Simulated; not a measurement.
# CH4S: ladder of methods at one geometry from a Python script

How do the methods compare on CH4S, in result and in cost? The task is a ladder of methods at one geometry, for CH4S.

All numbers are computed with the Python package of the program. The levels of theory stand in the script.

**Experimental background.**

The best-established values are the rotational constants of the main isotopologue, CH₃³²SH, from a global fit to the torsional states vₜ = 0, 1 and 2: A = 3.4279249 ± 0.0000017, B = 0.4320294 ± 0.0000032 and C = 0.4132203 ± 0.0000021 cm⁻¹ [1]. The work includes millimetre and submillimetre spectra of the gas, taken at room temperature and 20–40 µbar [1]. The constants belong to the rho-axis system, so calculated principal-axis values of A and B must be transformed before comparison; C is unaffected by that rotation.

The same fit gives the threefold term of the methyl torsional barrier as V₃ = 441.69136 ± 0.00024 cm⁻¹, and an earlier fit printed beside it is lower by about 0.25 cm⁻¹ [1]. A compiled value is 443.029 ± 0.07 cm⁻¹ [2]. These differences exceed the fitting errors, perhaps because V₃ depends on the other terms in the torsional model.

Reference works give a first ionisation potential of 9.440 ± 0.005 eV [3], a proton affinity of 773.4 kJ/mol [6] and a total dipole moment of 1.52 D [7]. The standard enthalpy of formation of the gas is listed as −22.34 [4] and −22.3 kJ/mol [5], which agree within rounding. Relative to a static calculation, zero-point motion lowers the proton affinity by roughly 20 kJ/mol and normally leaves B and C slightly below their equilibrium values.

The compiled bond lengths are old microwave results: C–S 1.8170 ± 0.0002 Å and S–H 1.3298 ± 0.004 Å [9]. The narrow C–S uncertainty does not cover the difference between effective and equilibrium structures. The C–H length of 1.1045 ± 0.002 Å [9] is doubtful, being longer than is usual for a methyl C–H bond. Also doubtful for the free molecule is the methyl proton shift of 2.00 ppm [8], since such shifts are commonly tabulated for solutions.

Sources

[1] "Rotational spectroscopy of methyl mercaptan CH$_3$$^{32}$SH at millimeter and submillimeter wavelengths" (2019, arXiv:1908.07790)
[2] a printed reference work, on internal rotation barriers of small gas-phase molecules
[3] a printed reference work, on ionization potentials of molecular species
[4] a printed reference work, on thermodynamic data of sulfur compounds
[5] a printed reference work, on standard thermodynamic properties of carbon compounds
[6] a printed reference work, on gas-phase proton affinities of small molecules
[7] a printed reference work, on selected electric dipole moments of small molecules
[8] a printed reference work, on organic acidities, proton shifts and infrared bands
[9] a printed reference work, on bond lengths and angles of small carbon compounds

The runs below aren't set against these values.

### Step 1. Starting point

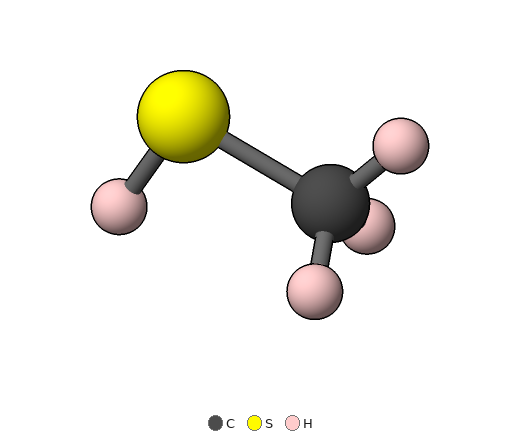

The starting structure, viewed from a chosen angle; carbon dark grey, sulfur yellow, hydrogen pink.

No structure file is read: the coordinates are typed or built in the script.

### Step 2. The code

File ch4s.py:

```python
"""CH4S at several levels of theory."""

import logging
import sys

import dft as az
from rdkit import Chem
from rdkit.Chem import AllChem

logging.basicConfig(stream=sys.stdout, format="[%(levelname)s] %(message)s")
logger = logging.getLogger("ch4s")
logger.setLevel(logging.INFO)


def main() -> None:
    # start geometry from RDKit
    rd = Chem.AddHs(Chem.MolFromSmiles("CS"))
    AllChem.EmbedMolecule(rd, randomSeed=619)
    AllChem.UFFOptimizeMolecule(rd)
    mol = az.Crystal.molecule()
    for atom, xyz in zip(rd.GetAtoms(), rd.GetConformer().GetPositions()):
        mol = mol.atom(atom.GetSymbol(), xyz.round(5).tolist())

    calc = mol.calculation().basis(gaussian="def2-SVP")

    methods = ["mp2", "ccsd", "ccsd_t"]
    reports = [calc.correlation(m).run(threads=1, backend="cpu").report for m in methods]
    logger.info(f"Hartree-Fock reference {reports[0]['reference_energy_ev'] / 27.211386246:.6f} Ha")
    best = reports[-1]["free_energy_ev"] - reports[-1]["reference_energy_ev"]
    for method, each in zip(methods, reports):
        gained = each["free_energy_ev"] - each["reference_energy_ev"]
        logger.info(f"{method:8s} total {each['free_energy_ev'] / 27.211386246:.6f} Ha  correlation {gained:9.4f} eV  ({100 * gained / best:.1f} % of the last)")


if __name__ == "__main__":
    main()
```

### Step 3. The input behind the calls

The package turns the script's settings into the engine's input (first run):

```yaml
crystal:
  periodic: [false, false, false]
  atoms:
    - { symbol: C, position_ang: [-0.47893, -0.07179, -0.07051] }
    - { symbol: S, position_ang: [1.20406, -0.69443, 0.20059] }
    - { symbol: H, position_ang: [-1.17932, -0.92806, -0.15357] }
    - { symbol: H, position_ang: [-0.51021, 0.52109, -1.00796] }
    - { symbol: H, position_ang: [-0.78112, 0.56888, 0.78362] }
    - { symbol: H, position_ang: [1.74552, 0.60432, 0.24784] }
basis:
  gaussian:
    orbitals: def2-SVP
correlation:
  method: mp2
```

### Step 4. Launch

Launch:

```sh
> python ch4s.py
```

Output:

```text
[INFO] Hartree-Fock reference -437.562062 Ha
[INFO] mp2      total -437.846950 Ha  correlation   -7.7522 eV  (86.7 % of the last)
[INFO] ccsd     total -437.882397 Ha  correlation   -8.7168 eV  (97.4 % of the last)
[INFO] ccsd_t   total -437.890792 Ha  correlation   -8.9452 eV  (100.0 % of the last)
```

It took 2.1 s on 1 thread of Arm Neoverse V1, shared host; peak memory 0.23 GiB.

### Step 5. What changed from run to run

The engine's inputs for the other runs:

Run 2, against run 1:

```diff
@@ -14 +14 @@
-  method: mp2
+  method: ccsd
```

Run 3, against run 1:

```diff
@@ -14 +14 @@
-  method: mp2
+  method: ccsd_t
```

Lines on the test bed's own set-up are left out of the output.

### Step 6. The engine's runs

The 3 runs, in the order started:

```csv
run,method,energy (eV),iterations in all,CPU time (s)
1,mp2,-11914.4225,11,0.25
2,ccsd,-11915.3870,17,0.54
3,ccsd_t,-11915.6155,17,0.63
```

Correlation energies (total less mean field):

```csv
method,correlation (eV),share of the last,miss against the last (eV),CPU time (s)
mp2,-7.752,86.7 %,+1.193,0.25
ccsd,-8.717,97.4 %,+0.228,0.54
ccsd_t,-8.945,100.0 %,+0.000,0.63
```

### Step 7. What came out

```
                    quantity      value
               runs compared          3
correlation energy, last run  -8.945 eV
```

**Reading.** mp2 catches 87 % of the correlation energy of ccsd_t. What to keep in mind:
- The geometry is a force-field or estimated start, not a minimum of this method, and the basis set is short of its limit. A lower total doesn't mark the better method: functionals have no common bound, and MP2 and coupled cluster aren't variational.
- Inner cores stay frozen, so this is valence correlation.
